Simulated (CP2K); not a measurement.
# HNO2 (nitrous acid): GFN2-xTB

What is the vertical ionisation energy of HNO2 (nitrous acid) at GFN2-xTB? 

The calculation is run with CP2K 2026.2.

7 further runs of the same task are left out: 4 that didn't finish, 3 set aside as unsound or not needed.

**Experimental background.**

Nitrous acid has planar trans and cis conformers, which need separate calculations. For the ideal gas at 0 K, a reference work gives formation enthalpies from the elements of $-17.37 \pm 0.32$ kcal/mol (trans) and $-16.85 \pm 0.32$ kcal/mol (cis) [1]. Another compilation gives $-78.66$ and $-76.57$ kJ/mol, respectively, for the gas [2]; these fit room temperature rather than 0 K, since the thermal shift makes the formation enthalpy more negative by roughly 6 kJ/mol. Both place trans lower, by $0.52$ kcal/mol [1] and $2.09$ kJ/mol [2]. Zero-point energy makes the 0 K formation enthalpies less negative than static reaction energies, by roughly 5 kcal/mol. The total dipole moment of the gas-phase cis conformer is compiled as $1.423$ D [4].

Infrared spectra were taken at 11 K in solid argon, on material sublimed from electron-irradiated ice and redeposited with the argon; both conformers were identified by comparison with literature band positions [3]. The trans lines include the O–H stretch at $3568.4$ cm$^{-1}$, the N=O stretch at $1688.1$ cm$^{-1}$ and, as the lower member of a close pair, the N–O–H bend at $1263.8$ cm$^{-1}$ [3]. For cis, the N=O stretch lies at $1632.8$ cm$^{-1}$ and the N–O stretch at $850.2$ cm$^{-1}$ [3]. These are anharmonic fundamentals of a molecule held in a matrix. A harmonic calculation should place the O–H stretch higher, by roughly 200 cm$^{-1}$, mostly through anharmonicity, with a smaller contribution from the lowering of this mode by argon.

Sources

[1] a printed reference work, on enthalpies of formation of small gas molecules
[2] a printed reference work, on thermochemical data and chemical exergy of inorganic compounds
[3] "VIZSLA -- Versatile Ice Zigzag Sublimation Setup for Laboratory Astrochemistry" (2021, arXiv:2107.00445)
[4] a printed reference work, on electric dipole moments of small molecules

The runs below aren't set against these values.

## Step 1: The structure to begin with

HNO2: 4 atoms, total charge 0, spin state singlet. As SMILES, `O=NO`. The coordinates come from a PBE0-D4/def2-TZVP relaxation.

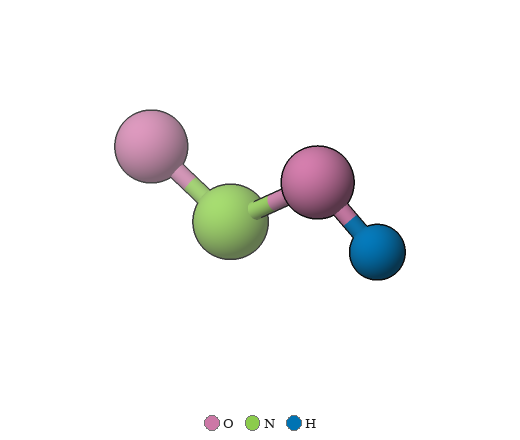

Viewed from a chosen angle; oxygen pink, nitrogen green, hydrogen blue.

## Step 2: The energy at GFN2-xTB

File molecule.inp:

```
&GLOBAL
  PROJECT_NAME molecule
  RUN_TYPE ENERGY
  PRINT_LEVEL MEDIUM
&END GLOBAL
&FORCE_EVAL
  METHOD QS
  &DFT
    CHARGE 0
    MULTIPLICITY 1
    &QS
      METHOD XTB
      EPS_DEFAULT 1.0E-10
      &XTB
        GFN_TYPE TBLITE
        &TBLITE
          METHOD GFN2
        &END TBLITE
        CHECK_ATOMIC_CHARGES F
      &END XTB
    &END QS
    &POISSON
      PERIODIC NONE
      POISSON_SOLVER ANALYTIC
    &END POISSON
    &SCF
      SCF_GUESS ATOMIC
      EPS_SCF 1.0E-07
      MAX_SCF 150
      ADDED_MOS 4
      &DIAGONALIZATION
        ALGORITHM STANDARD
      &END DIAGONALIZATION
      &MIXING
        METHOD DIRECT_P_MIXING
        ALPHA 0.4
      &END MIXING
      &SMEAR ON
        METHOD FERMI_DIRAC
        ELECTRONIC_TEMPERATURE [K] 300
      &END SMEAR
    &END SCF
    &PRINT
      &MOMENTS
        PERIODIC F
        REFERENCE COM
        MAX_MOMENT 1
      &END MOMENTS
      &MO ON
        ENERGIES T
        OCCUPATION_NUMBERS T
        NDIGITS 6
        &EACH
          QS_SCF 0
        &END EACH
        ADD_LAST NUMERIC
      &END MO
      &HIRSHFELD OFF
      &END HIRSHFELD
    &END PRINT
  &END DFT
  &SUBSYS
    &CELL
      ABC [angstrom] 16.8 16.9 18.8
      PERIODIC NONE
    &END CELL
    &COORD
      O      8.792395     8.489600    10.779620
      N      8.698895     8.022970     9.719730
      O      8.016095     8.877030     8.849710
      H      8.007605     8.379880     8.020380
    &END COORD
  &END SUBSYS
&END FORCE_EVAL
```

Run with:

```
$ OMP_NUM_THREADS=1 cp2k.psmp -i molecule.inp > molecule.out 2>&1
```

What it wrote (excerpt; [...] marks lines left out):

```text
CP2K| version string:                                       CP2K version 2026.2
[...]
 GLOBAL| Method name                                                        CP2K
[...]
 GLOBAL| Run type                                                         ENERGY
[...]
                             - Atoms:                                          4
[...]
                             - Spherical basis functions:                     13
[...]
 Number of electrons:                                                         18
[...]
  *** SCF run converged in    13 steps ***
[...]
  Fermi energy:                                                -0.36641104048860
[...]
 TB_DIPOLE| Moment [Debye]         -0.05830560      -1.27095130      -2.24062763
 TB_DIPOLE| Derivative [a.u.]       0.00000000       0.00000000       0.00000000
[...]
 ENERGY| Total FORCE_EVAL ( QS ) energy [hartree]            -11.429729760203458
[...]
```

Wall time 0.22 s (1 thread of Arm Neoverse V2, shared host).

## Step 3: The doublet cation

File job.inp:

```
&GLOBAL
    PROJECT job
    RUN_TYPE ENERGY
    PRINT_LEVEL MEDIUM
&END GLOBAL
&FORCE_EVAL
    METHOD QS
    &DFT
        CHARGE 1
        MULTIPLICITY 2
        UNRESTRICTED_KOHN_SHAM T
        &QS
            METHOD XTB
            EPS_DEFAULT 1.0E-10
            &XTB
                GFN_TYPE TBLITE
                &TBLITE
                    METHOD GFN2
                &END TBLITE
                CHECK_ATOMIC_CHARGES F
            &END XTB
        &END QS
        &POISSON
            PERIODIC NONE
            POISSON_SOLVER ANALYTIC
        &END POISSON
        # self-consistent field
        &SCF
            SCF_GUESS ATOMIC
            EPS_SCF 1.0E-07
            MAX_SCF 150
            ADDED_MOS 4
            &DIAGONALIZATION
                ALGORITHM STANDARD
            &END DIAGONALIZATION
            &MIXING
                METHOD DIRECT_P_MIXING
                ALPHA 0.4
            &END MIXING
            &SMEAR ON
                METHOD FERMI_DIRAC
                ELECTRONIC_TEMPERATURE [K] 300
                FIXED_MAGNETIC_MOMENT 1.0
            &END SMEAR
        &END SCF
        &PRINT
            &MOMENTS
                PERIODIC F
                REFERENCE COM
                MAX_MOMENT 1
            &END MOMENTS
            &MO ON
                ENERGIES T
                OCCUPATION_NUMBERS T
                NDIGITS 6
                &EACH
                    QS_SCF 0
                &END EACH
                ADD_LAST NUMERIC
            &END MO
            &HIRSHFELD OFF
            &END HIRSHFELD
        &END PRINT
    &END DFT
    # structure
    &SUBSYS
        &CELL
            ABC 16.8 16.9 18.8
            PERIODIC NONE
        &END CELL
        &COORD
            O      8.792395     8.489600    10.779620
            N      8.698895     8.022970     9.719730
            O      8.016095     8.877030     8.849710
            H      8.007605     8.379880     8.020380
        &END COORD
    &END SUBSYS
&END FORCE_EVAL
```

Run with:

```
$ OMP_NUM_THREADS=1 cp2k.psmp -i job.inp > job.out 2>&1
```

What it wrote (excerpt; [...] marks lines left out):

```text
CP2K| version string:                                       CP2K version 2026.2
[...]
 GLOBAL| Method name                                                        CP2K
[...]
 GLOBAL| Run type                                                         ENERGY
[...]
                             - Atoms:                                          4
[...]
                             - Spherical basis functions:                     13
[...]
 Number of electrons:                                                          9
[...]
  *** SCF run converged in    15 steps ***
[...]
  Fermi energy:                                                -0.75234050601684
[...]
 TB_DIPOLE| Moment [Debye]          0.07962072      -1.62856598      -2.36324742
 TB_DIPOLE| Derivative [a.u.]       0.00000000       0.00000000       0.00000000
[...]
 ENERGY| Total FORCE_EVAL ( QS ) energy [hartree]            -10.842932301150020
[...]
```

Wall time 0.22 s (1 thread of Arm Neoverse V2, shared host).

## Step 4: Outcome

At GFN2-xTB:

| quantity | value |
| --- | --- |
| singlet HNO2: total energy | -11.42973 Eh |
| singlet HNO2: dipole moment (from atomic charges alone) | 2.58 D |
| singlet HNO2: HOMO energy | -11.40 eV |
| singlet HNO2: LUMO energy | -9.07 eV |
| singlet HNO2: HOMO–LUMO gap | 2.32 eV |
| singlet HNO2: dispersion energy | -2.23 kJ/mol |
| doublet cation: total energy | -10.84293 Eh |
| doublet cation: HOMO energy (highest over α and β) | -21.06 eV |
| doublet cation: LUMO energy (lowest over α and β) | -20.49 eV |
| doublet cation: dispersion energy | -1.70 kJ/mol |
| vertical ionisation energy (to the doublet cation) | 15.968 eV |

In words: The vertical ionisation energy comes to 15.97 eV (1541 kJ/mol). No empirical shift is applied, and without it xTB methods put this difference several eV too high. The dipole (singlet HNO2) comes from point charges on the atoms alone, without atomic dipoles, so it is partial.
